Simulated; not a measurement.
# C₂: energies up the ladder

Wanted for C₂: energies up the ladder.

Program: an electronic-structure code. Level of theory: the levels named in each step. These are calculated values, not measurements.

**Measured values to compare with.**

Q: What is the electron affinity?
A: Photoelectron imaging of mass-selected C$_2^-$ at 355 nm gives an adiabatic value of $3.2727 \pm 0.0004$ eV, from a fitted band origin [1]. Zero-point energy raises it by roughly 0.005 eV over the difference between the potential minima, well beyond the error bar.

Q: How far above the ground state is the first excited state?
A: The $a\,^3\Pi_u$ term energy $T_e$ is $718.318 \pm 0.001$ cm$^{-1}$, quoted from flame-emission work and used to calibrate the electron affinity [1].

Q: What is the vibrational frequency?
A: The harmonic constant $\omega_e$ of the ground state, quoted from earlier work, is $1854.5 \pm 0.8$ cm$^{-1}$ [1].

Q: How strong is the bond?
A: A measured dissociation energy of 602 kJ/mol is quoted [1]. Counted from the lowest vibrational level, a dissociation energy is about 11 kJ/mol smaller than the well depth.

Q: Where does C$_2$ absorb in the ultraviolet?
A: In neon ice at 6.5 K, the 0–0 transition from the ground state to the $D\,^1\Sigma_u^+$ state (Mulliken system) appears at 232.2 nm [3]. In solid argon, a band assigned to C$_2$ from earlier literature lies at 238.5 nm [2]. The different hosts probably account for the gap.

Sources

[1] "The dicarbon bonding puzzle viewed with photoelectron imaging" (2019, doi:10.1038/s41467-019-13039-y)
[2] "Laboratory experiments on the low temperature formation of carbonaceous grains in the ISM" (2017, arXiv:1710.08445)
[3] "Separate silicate and carbonaceous solids formed from mixed atomic and molecular species diffusing in neon ice" (2020, arXiv:2002.10728)

Compared below:

From a printed reference work, textbook, for the gas of C2: rotational constant 1.8198 cm⁻¹.

The results are compared with them further down.

## (1) The structure to begin with

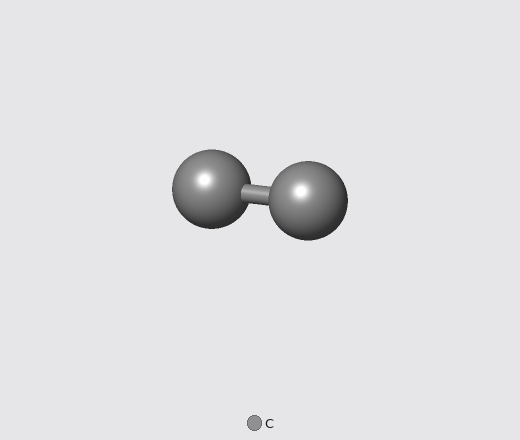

Start, viewed from a chosen angle; carbon grey.

As a file:

```xyz
2

C     0.0000    0.0000    0.0000
C     0.0000    0.0000    1.1607
```

## (2) A rough first relaxation, PBE-D4/def2-SVPD

The input, input.yaml:

```yaml
crystal:
  periodic: [false, false, false]
  atoms:
    - { symbol: C, position_ang: [0.0, 0.0, 0.0] }
    - { symbol: C, position_ang: [0.0, 0.0, 1.1607] }
basis:
  gaussian: { orbitals: def2-SVPD }
hamiltonian:
  xc: pbe
  dispersion: d4
relax:
  f_tol: 0.03
  max_steps: 200
```

The run is started by

```
$ dft run input.yaml --threads 2 --pin off --max-ram 5120MiB --backend cpu --events-out ev --progress --plain --runs-dir out
```

Output (excerpt; [...] marks lines left out):

```text
Warning: RAYON_NUM_THREADS=2 ignored (pool sized by the plan → 2); use --threads N
[...]
Functional definition: PBE
[...]
338 factors; their error is unknown
[...]
mean field -2060.35091164 eV, -75.7164994466 hartree, gradient 8.5e-6 eV, S^2 0.000000; 0 other end points of the search recorded, 0 dependent functions left out
[...]
reference -2060.35093897 eV, -75.7165004512 hartree; 6, 6 occupied and 34, 34 virtual orbitals, 338 factors
relax step   1: F+E_penalty+E_count = -2060.36627878 eV  Δ(F+E_penalty+E_count) = +0.000e0 eV  max|allowed force component| = 1.123e1 eV/Å  Δτ_max = 0.0000 Å  (26 SCF iters, accepted)
[...]
relax step   3: F+E_penalty+E_count = -2060.89710802 eV  Δ(F+E_penalty+E_count) = -1.717e-3 eV  max|allowed force component| = 9.165e-2 eV/Å  Δτ_max = 0.0028 Å  (27 SCF iters, accepted)
[...]
relax step   4: F+E_penalty+E_count = -2060.89716196 eV  Δ(F+E_penalty+E_count) = -5.394e-5 eV  max|allowed force component| = 1.145e-3 eV/Å  Δτ_max = 0.0006 Å  (18 SCF iters, accepted)
338 factors; their error is unknown
mean field -2060.88180242 eV, -75.7360093229 hartree, gradient 4.6e-5 eV, S^2 0.000000; 2 other end points of the search recorded, 0 dependent functions left out
[...]
reference -2060.88182605 eV, -75.7360101914 hartree; 6, 6 occupied and 34, 34 virtual orbitals, 338 factors
Total energy: -2060.89718559 eV, -75.7365746440 hartree
Atom 0 at     0.000000     0.000000    -0.052516 Å, force     0.000000     0.000000    -0.001145 eV/Å
Atom 1 at    -0.000000    -0.000000     1.213216 Å, force    -0.000000    -0.000000     0.001145 eV/Å
Dipole moment:     0.000000     0.000000    -0.000000 e Å
```

Wall time 1.4 s (2 threads of Arm Neoverse N1, shared host); peak memory 0.075 GiB.

Step by step:

| step | energy from step 1 (eV) | largest force component (eV/Å) |
| --- | --- | --- |
| 1 | 0.0000 | 11.2254 |
| 2 | -0.5291 | 0.5311 |
| 3 | -0.5308 | 0.0917 |
| 4 | -0.5309 | 0.0011 |

Step 1 is the start.

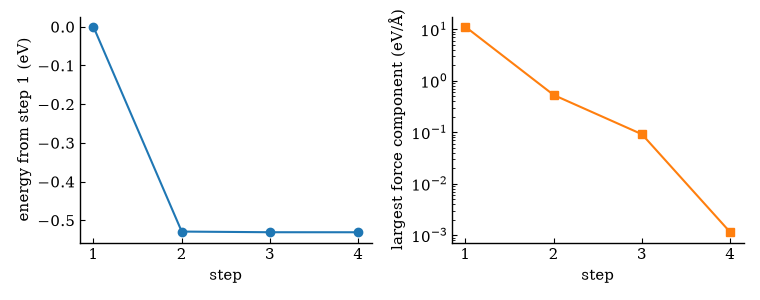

Energy and largest force along the relaxation.

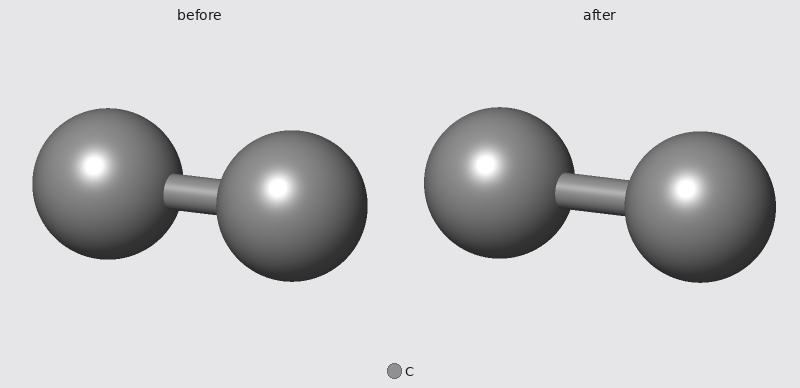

The structure before (left) and after (right) the relaxation, drawn at the same scale.

Before: Bond lengths: C1–C2 1.161 Å.

After: Bond lengths: C1–C2 1.266 Å.

## (3) Relaxation, PBE0-D4/def2-TZVPPD

The input, input.yaml:

```yaml
crystal:
  periodic: [false, false, false]
  atoms:
    - { symbol: C, position_ang: [0.0, 0.0, -0.05251587] }
    - { symbol: C, position_ang: [0.0, 0.0, 1.21321587] }
basis:
  gaussian: { orbitals: def2-TZVPPD.json }
hamiltonian:
  xc: pbe0
  dispersion: d4
relax:
  f_tol: 0.002
  max_steps: 150
```

The run is started by

```
$ dft run input.yaml --threads 2 --pin off --max-ram 5120MiB --backend cpu --events-out ev --progress --plain --runs-dir out
```

Output (excerpt; [...] marks lines left out):

```text
Warning: RAYON_NUM_THREADS=2 ignored (pool sized by the plan → 2); use --threads N
[...]
Functional definition: PBE0
[...]
348 factors; their error is unknown
[...]
mean field -2062.68099472 eV, -75.8021284206 hartree, gradient 2.0e-5 eV, S^2 0.000000; 1 other end points of the search recorded, 0 dependent functions left out
[...]
reference -2062.68101385 eV, -75.8021291234 hartree; 6, 6 occupied and 68, 68 virtual orbitals, 348 factors
relax step   1: F+E_penalty+E_count = -2062.69350010 eV  Δ(F+E_penalty+E_count) = +0.000e0 eV  max|allowed force component| = 1.466e0 eV/Å  Δτ_max = 0.0000 Å  (50 SCF iters, accepted)
[...]
relax step   4: F+E_penalty+E_count = -2062.70809823 eV  Δ(F+E_penalty+E_count) = -3.144e-7 eV  max|allowed force component| = 6.297e-3 eV/Å  Δτ_max = 0.0001 Å  (36 SCF iters, accepted)
[...]
relax step   5: F+E_penalty+E_count = -2062.70809847 eV  Δ(F+E_penalty+E_count) = -2.484e-7 eV  max|allowed force component| = 5.367e-7 eV/Å  Δτ_max = 0.0000 Å  (34 SCF iters, accepted)
348 factors; their error is unknown
[...]
mean field -2062.69559207 eV, -75.8026648633 hartree, gradient 2.1e-5 eV, S^2 0.000000; 2 other end points of the search recorded, 0 dependent functions left out
[...]
reference -2062.69561113 eV, -75.8026655638 hartree; 6, 6 occupied and 68, 68 virtual orbitals, 348 factors
Total energy: -2062.70811754 eV, -75.8031251657 hartree
Atom 0 at    -0.000000    -0.000000    -0.042759 Å, force    -0.000000     0.000000    -0.000001 eV/Å
Atom 1 at     0.000000     0.000000     1.203459 Å, force     0.000000    -0.000000     0.000001 eV/Å
Dipole moment:    -0.000000    -0.000000     0.000000 e Å
```

Wall time 4.1 s (2 threads of Arm Neoverse N1, shared host); peak memory 0.098 GiB.

Step by step:

```csv
step,energy from step 1 (eV),largest force component (eV/Å)
1,0.0000,1.4664
2,-0.0143,0.2327
3,-0.0146,0.0095
4,-0.0146,0.0063
5,-0.0146,0.0000
```

Step 1 is the start.

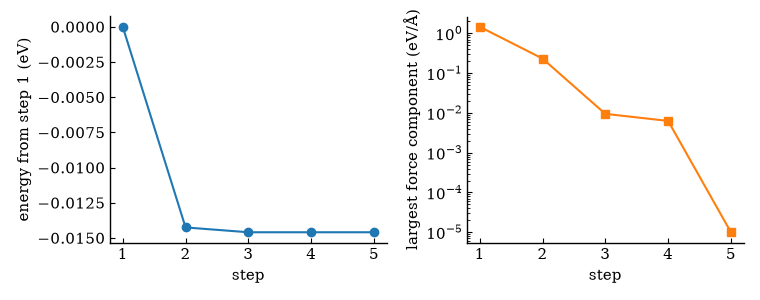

Energy and largest force along the relaxation.

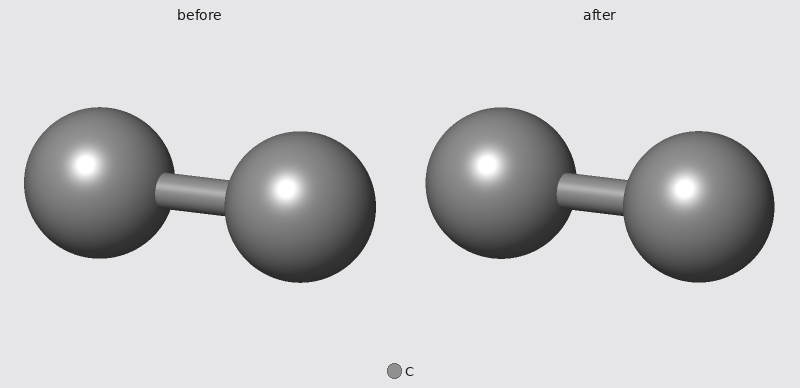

Before and after, at one scale. The change is too small to see at this scale.

Before: Bond lengths: C1–C2 1.266 Å.

After: Bond lengths: C1–C2 1.246 Å.

## (4) Frequencies, PBE0-D4/def2-TZVPPD

The input, input.yaml:

```yaml
crystal:
  periodic: [false, false, false]
  atoms:
    - { symbol: C, position_ang: [0.0, 0.0, -0.04275878] }
    - { symbol: C, position_ang: [0.0, 0.0, 1.20345878] }
basis:
  gaussian: { orbitals: def2-TZVPPD.json }
hamiltonian:
  xc: pbe0
  dispersion: d4
phonons: {}
```

The run is started by

```
$ dft run input.yaml --threads 2 --pin off --max-ram 5120MiB --backend cpu --events-out ev --progress --plain --runs-dir out
```

Output (excerpt; [...] marks lines left out):

```text
Warning: RAYON_NUM_THREADS=2 ignored (pool sized by the plan → 2); use --threads N
[...]
[... 1 set-up line as earlier in the session ...]
[...]
348 factors; their error is unknown
[...]
mean field -2062.69559207 eV, -75.8026648633 hartree, gradient 3.7e-6 eV, S^2 0.000000; 1 other end points of the search recorded, 0 dependent functions left out
[...]
reference -2062.69561113 eV, -75.8026655638 hartree; 6, 6 occupied and 68, 68 virtual orbitals, 348 factors
[...]
348 factors; their error is unknown
mean field -2062.69559207 eV, -75.8026648633 hartree, gradient 1.3e-6 eV, S^2 0.000000; 0 other end points of the search recorded, 0 dependent functions left out
[...]
reference -2062.69561113 eV, -75.8026655638 hartree; 6, 6 occupied and 68, 68 virtual orbitals, 348 factors
[...]
348 factors; their error is unknown
[...]
reference -2062.69561113 eV, -75.8026655638 hartree; 6, 6 occupied and 68, 68 virtual orbitals, 348 factors
[...]
348 factors; their error is unknown
mean field -2062.69534129 eV, -75.8026556472 hartree, gradient 1.3e-6 eV, S^2 0.000000; 0 other end points of the search recorded, 0 dependent functions left out
[...]
reference -2062.69536034 eV, -75.8026563474 hartree; 6, 6 occupied and 68, 68 virtual orbitals, 348 factors
[...]
348 factors; their error is unknown
[...]
mean field -2062.69534410 eV, -75.8026557507 hartree, gradient 1.3e-6 eV, S^2 0.000000; 0 other end points of the search recorded, 0 dependent functions left out
[...]
reference -2062.69536318 eV, -75.8026564516 hartree; 6, 6 occupied and 68, 68 virtual orbitals, 348 factors
Total energy: -2062.70811754 eV, -75.8031251657 hartree
Atom 0 at     0.000000     0.000000    -0.042759 Å, force    -0.000000     0.000000    -0.000001 eV/Å
Atom 1 at     0.000000     0.000000     1.203459 Å, force     0.000000    -0.000000     0.000001 eV/Å
Dipole moment:     0.000000    -0.000000     0.000000 e Å
Vibrations: 1900.90 cm⁻¹, zero-point energy 0.117841 eV
```

It took 2.9 s on 2 threads of Arm Neoverse N1, shared host; peak memory 0.094 GiB.

Harmonic frequencies (cm⁻¹; negative: imaginary): 1901.

## (5) Single point, PBE-D4/def2-TZVPPD

input.yaml: that of step 4 with these lines changed.

```diff
@@ -8,4 +8,3 @@
 hamiltonian:
-  xc: pbe0
+  xc: pbe
   dispersion: d4
-phonons: {}
```

The run is started by

```
$ dft run input.yaml --threads 2 --pin off --max-ram 5120MiB --backend cpu --events-out ev --progress --plain --runs-dir out
```

Output:

```text
Warning: RAYON_NUM_THREADS=2 ignored (pool sized by the plan → 2); use --threads N
Engine: dft, aarch64-unknown-linux-gnu
[... 1 set-up line as earlier in the session ...]
  parameter kappa = 0.804
  parameter beta = 0.06672455060314922
  exchange = pbe_x(kappa = kappa, mu = beta*pi^2/3)
  correlation = pbe_c(beta = beta)
348 factors; their error is unknown
mean field evaluation 1: about -2060.1800 eV, gradient 3.4e1 eV
mean field evaluation 2: about -2057.5147 eV, gradient 3.7e1 eV
mean field evaluation 4: about -2060.5542 eV, gradient 1.5e1 eV
mean field evaluation 8: about -2060.5537 eV, gradient 1.5e1 eV
mean field evaluation 16: about -2060.5565 eV, gradient 1.4e1 eV
mean field -2063.20872487 eV, -75.8215221458 hartree, gradient 3.8e-5 eV, S^2 0.000000; 1 other end points of the search recorded, 0 dependent functions left out
reference -2063.20875097 eV, -75.8215231050 hartree; 6, 6 occupied and 68, 68 virtual orbitals, 348 factors
Total energy: -2063.22411220 eV, -75.8220876198 hartree
```

It took 0.59 s on 2 threads of Arm Neoverse N1, shared host; peak memory 0.072 GiB.

## (6) Single point, r2SCAN-D4/def2-TZVPPD

input.yaml: that of step 5 with these lines changed.

```diff
@@ -8,3 +8,3 @@
 hamiltonian:
-  xc: pbe
+  xc: r2scan
   dispersion: d4
```

The run is started by

```
$ dft run input.yaml --threads 2 --pin off --max-ram 5120MiB --backend cpu --events-out ev --progress --plain --runs-dir out
```

Output:

```text
Warning: RAYON_NUM_THREADS=2 ignored (pool sized by the plan → 2); use --threads N
[... 1 set-up line as earlier in the session ...]
Functional definition: r2SCAN
  parameter k0 = 0.174
  parameter k1 = 0.065
  parameter a1 = 4.9479
  exchange = r2scan_x(k0 = k0, k1 = k1, a1 = a1)
  correlation = r2scan_c
348 factors; their error is unknown
mean field evaluation 1: about -2061.9494 eV, gradient 3.0e1 eV
mean field evaluation 2: about -2060.3462 eV, gradient 3.0e1 eV
mean field evaluation 4: about -2064.2771 eV, gradient 1.3e0 eV
mean field evaluation 8: about -2064.2831 eV, gradient 4.9e-2 eV
mean field evaluation 16: about -2064.2831 eV, gradient 1.1e-5 eV
mean field -2064.28310200 eV, -75.8610047770 hartree, gradient 9.2e-7 eV, S^2 0.000000; 1 other end points of the search recorded, 0 dependent functions left out
reference -2064.28310969 eV, -75.8610050596 hartree; 6, 6 occupied and 68, 68 virtual orbitals, 348 factors
Total energy: -2064.28638073 eV, -75.8611252682 hartree
```

It took 1.4 s on 2 threads of Arm Neoverse N1, shared host; peak memory 0.081 GiB.

## (7) Single point, B3LYP-D4/def2-TZVPPD

input.yaml: that of step 6 with these lines changed.

```diff
@@ -8,3 +8,3 @@
 hamiltonian:
-  xc: r2scan
+  xc: { name: B3LYP }
   dispersion: d4
```

The run is started by

```
$ dft run input.yaml --threads 2 --pin off --max-ram 5120MiB --backend cpu --events-out ev --progress --plain --runs-dir out
```

Output:

```text
Warning: RAYON_NUM_THREADS=2 ignored (pool sized by the plan → 2); use --threads N
[... 1 set-up line as earlier in the session ...]
Functional definition: B3LYP
  parameter a0 = 0.2
  parameter ax = 0.72
  parameter ac = 0.81
  exchange = (1 - a0 - ax)*slater_x + ax*b88_x + a0*exact_x
  correlation = (1 - ac)*vwn_rpa_c + ac*lyp_c
348 factors; their error is unknown
mean field evaluation 1: about -2063.7880 eV, gradient 2.7e1 eV
mean field evaluation 2: about -2064.1080 eV, gradient 2.4e1 eV
mean field evaluation 4: about -2065.5907 eV, gradient 1.1e-1 eV
mean field evaluation 8: about -2065.6009 eV, gradient 5.8e-3 eV
mean field evaluation 16: about -2065.6009 eV, gradient 1.0e-5 eV
mean field -2065.60086392 eV, -75.9094316344 hartree, gradient 8.6e-6 eV, S^2 0.000000; 1 other end points of the search recorded, 0 dependent functions left out
reference -2065.60102895 eV, -75.9094376993 hartree; 6, 6 occupied and 68, 68 virtual orbitals, 348 factors
Total energy: -2065.62628582 eV, -75.9103658719 hartree
```

Run time: 0.98 s. Hardware: 2 threads of Arm Neoverse N1, shared host; peak memory 0.085 GiB.

## (8) Single point, wB97M-V/def2-TZVPPD

input.yaml: that of step 7 with these lines changed.

```diff
@@ -8,3 +8,2 @@
 hamiltonian:
-  xc: { name: B3LYP }
-  dispersion: d4
+  xc: { name: wB97M-V }
```

The run is started by

```
$ dft run input.yaml --threads 2 --pin off --max-ram 5120MiB --backend cpu --events-out ev --progress --plain --runs-dir out
```

Output (excerpt; [...] marks lines left out):

```text
Warning: RAYON_NUM_THREADS=2 ignored (pool sized by the plan → 2); use --threads N
[...]
Functional definition: wB97M-V
[...]
  gx(w, u) = 1 - cx + cx01*u + cx10*w
  gss(w, u) = css00 + css04*u^4 + css10*w + css20*w^2 + css43*w^4*u^3
  gos(w, u) = cos00 + cos10*w + (cos20 + cos21*u)*w^2 + (cos60 + cos61*u)*w^6
[...]
      + integral(e_c_pw_mod_opposite_spin*gos(b97_w_opposite, b97_u_opposite)) + vv10(b, c)
348 factors; their error is unknown
94 factors; integrals over basis functions are off by at most 7.7e-5 eV
[...]
mean field -2064.73144238 eV, -75.8774809822 hartree, gradient 4.6e-6 eV, S^2 0.000000; 4 other end points of the search recorded, 0 dependent functions left out
reference -2064.73147485 eV, -75.8774821753 hartree; 6, 6 occupied and 68, 68 virtual orbitals, 348 factors
Total energy: -2064.73147485 eV, -75.8774821753 hartree
```

Wall time 12 s (2 threads of Arm Neoverse N1, shared host); peak memory 0.11 GiB.

## (9) Single point, B2PLYP/def2-TZVPPD

input.yaml: that of step 8 with these lines changed.

```diff
@@ -8,2 +8,2 @@
 hamiltonian:
-  xc: { name: wB97M-V }
+  xc: { name: B2PLYP }
```

The run is started by

```
$ dft run input.yaml --threads 2 --pin off --max-ram 5120MiB --backend cpu --events-out ev --progress --plain --runs-dir out
```

Output (excerpt; [...] marks lines left out):

```text
Warning: RAYON_NUM_THREADS=2 ignored (pool sized by the plan → 2); use --threads N
[...]
Functional definition: B2PLYP
[...]
458 factors; integrals over basis functions are off by at most 8.2e-4 eV
[...]
mean field -2060.88381896 eV, -75.7360834294 hartree, gradient 1.3e-6 eV, S^2 0.000000; 5 other end points of the search recorded, 0 dependent functions left out; unrestricted orbitals would lower it
2 core orbitals not correlated: weight in the atoms' cores, before any rotation towards them, 1.000 or more for the frozen orbitals, at most 0.000 for the correlated occupied ones
reference -2060.88393091 eV, -75.7360875437 hartree; 4, 4 occupied and 68, 68 virtual orbitals, 458 factors
second order -10.81771565 eV of doubles, -0.00000000 eV of singles
Total energy: -2063.80471414 eV, -75.8434243474 hartree
```

Wall time 2.6 s (2 threads of Arm Neoverse N1, shared host); peak memory 0.092 GiB.

## (10) Single point, LDA/def2-TZVPPD

input.yaml: that of step 9 with these lines changed.

```diff
@@ -8,2 +8,2 @@
 hamiltonian:
-  xc: { name: B2PLYP }
+  xc: lda
```

The run is started by

```
$ dft run input.yaml --threads 2 --pin off --max-ram 5120MiB --backend cpu --events-out ev --progress --plain --runs-dir out
```

Output:

```text
Warning: RAYON_NUM_THREADS=2 ignored (pool sized by the plan → 2); use --threads N
[... 1 set-up line as earlier in the session ...]
Functional definition: SPW92
  exchange = slater_x
  correlation = pw_c
348 factors; their error is unknown
mean field evaluation 1: about -2043.1151 eV, gradient 3.5e1 eV
mean field evaluation 2: about -2040.1818 eV, gradient 3.8e1 eV
mean field evaluation 4: about -2043.3000 eV, gradient 1.5e1 eV
mean field evaluation 8: about -2043.2835 eV, gradient 1.5e1 eV
mean field evaluation 16: about -2043.2859 eV, gradient 1.5e1 eV
mean field -2046.23390044 eV, -75.1977088540 hartree, gradient 2.2e-5 eV, S^2 0.000000; 0 other end points of the search recorded, 0 dependent functions left out
reference -2046.23392361 eV, -75.1977097053 hartree; 6, 6 occupied and 68, 68 virtual orbitals, 348 factors
Total energy: -2046.23392361 eV, -75.1977097053 hartree
```

It took 0.33 s on 2 threads of Arm Neoverse N1, shared host; peak memory 0.068 GiB.

## (11) Single point, PBE0-D4/def2-SVPD

input.yaml: that of step 10 with these lines changed.

```diff
@@ -6,4 +6,5 @@
 basis:
-  gaussian: { orbitals: def2-TZVPPD.json }
+  gaussian: { orbitals: def2-SVPD }
 hamiltonian:
-  xc: lda
+  xc: pbe0
+  dispersion: d4
```

The run is started by

```
$ dft run input.yaml --threads 2 --pin off --max-ram 5120MiB --backend cpu --events-out ev --progress --plain --runs-dir out
```

Output:

```text
Warning: RAYON_NUM_THREADS=2 ignored (pool sized by the plan → 2); use --threads N
[... 2 set-up lines as earlier in the session ...]
  parameter a = 0.25
[... 2 set-up lines as earlier in the session ...]
  exchange = (1 - a)*pbe_x(kappa = kappa, mu = beta*pi^2/3) + a*exact_x
[... 1 set-up line as earlier in the session ...]
338 factors; their error is unknown
mean field evaluation 1: about -2059.3793 eV, gradient 1.9e1 eV
mean field evaluation 2: about -2059.8417 eV, gradient 1.3e1 eV
mean field evaluation 4: about -2060.3394 eV, gradient 5.4e-2 eV
mean field evaluation 8: about -2060.3326 eV, gradient 3.3e-3 eV
mean field -2060.33264045 eV, -75.7158279931 hartree, gradient 2.9e-5 eV, S^2 0.000000; 1 other end points of the search recorded, 0 dependent functions left out
reference -2060.33265582 eV, -75.7158285578 hartree; 6, 6 occupied and 34, 34 virtual orbitals, 338 factors
Total energy: -2060.34516222 eV, -75.7162881596 hartree
```

Wall time 0.3 s (2 threads of Arm Neoverse N1, shared host); peak memory 0.068 GiB.

## (12) Single point, PBE-D4/def2-SVPD

input.yaml: that of step 11 with these lines changed.

```diff
@@ -8,3 +8,3 @@
 hamiltonian:
-  xc: pbe0
+  xc: pbe
   dispersion: d4
```

The run is started by

```
$ dft run input.yaml --threads 2 --pin off --max-ram 5120MiB --backend cpu --events-out ev --progress --plain --runs-dir out
```

Output (excerpt; [...] marks lines left out):

```text
Warning: RAYON_NUM_THREADS=2 ignored (pool sized by the plan → 2); use --threads N
[... 6 set-up lines as earlier in the session ...]
338 factors; their error is unknown
mean field evaluation 1: about -2058.6875 eV, gradient 2.7e1 eV
mean field evaluation 2: about -2056.2567 eV, gradient 3.0e1 eV
mean field evaluation 4: about -2060.8807 eV, gradient 1.6e0 eV
mean field evaluation 8: about -2060.8806 eV, gradient 1.6e0 eV
mean field evaluation 16: about -2059.6904 eV, gradient 1.0e1 eV
mean field -2060.86642716 eV, -75.7354442925 hartree, gradient 1.7e-5 eV, S^2 0.000000; 1 other end points of the search recorded, 0 dependent functions left out
reference -2060.86645148 eV, -75.7354451866 hartree; 6, 6 occupied and 34, 34 virtual orbitals, 338 factors
Total energy: -2060.88181272 eV, -75.7360097014 hartree
```

Run time: 0.34 s. Hardware: 2 threads of Arm Neoverse N1, shared host; peak memory 0.066 GiB.

(Continued in part 2 of 2.)
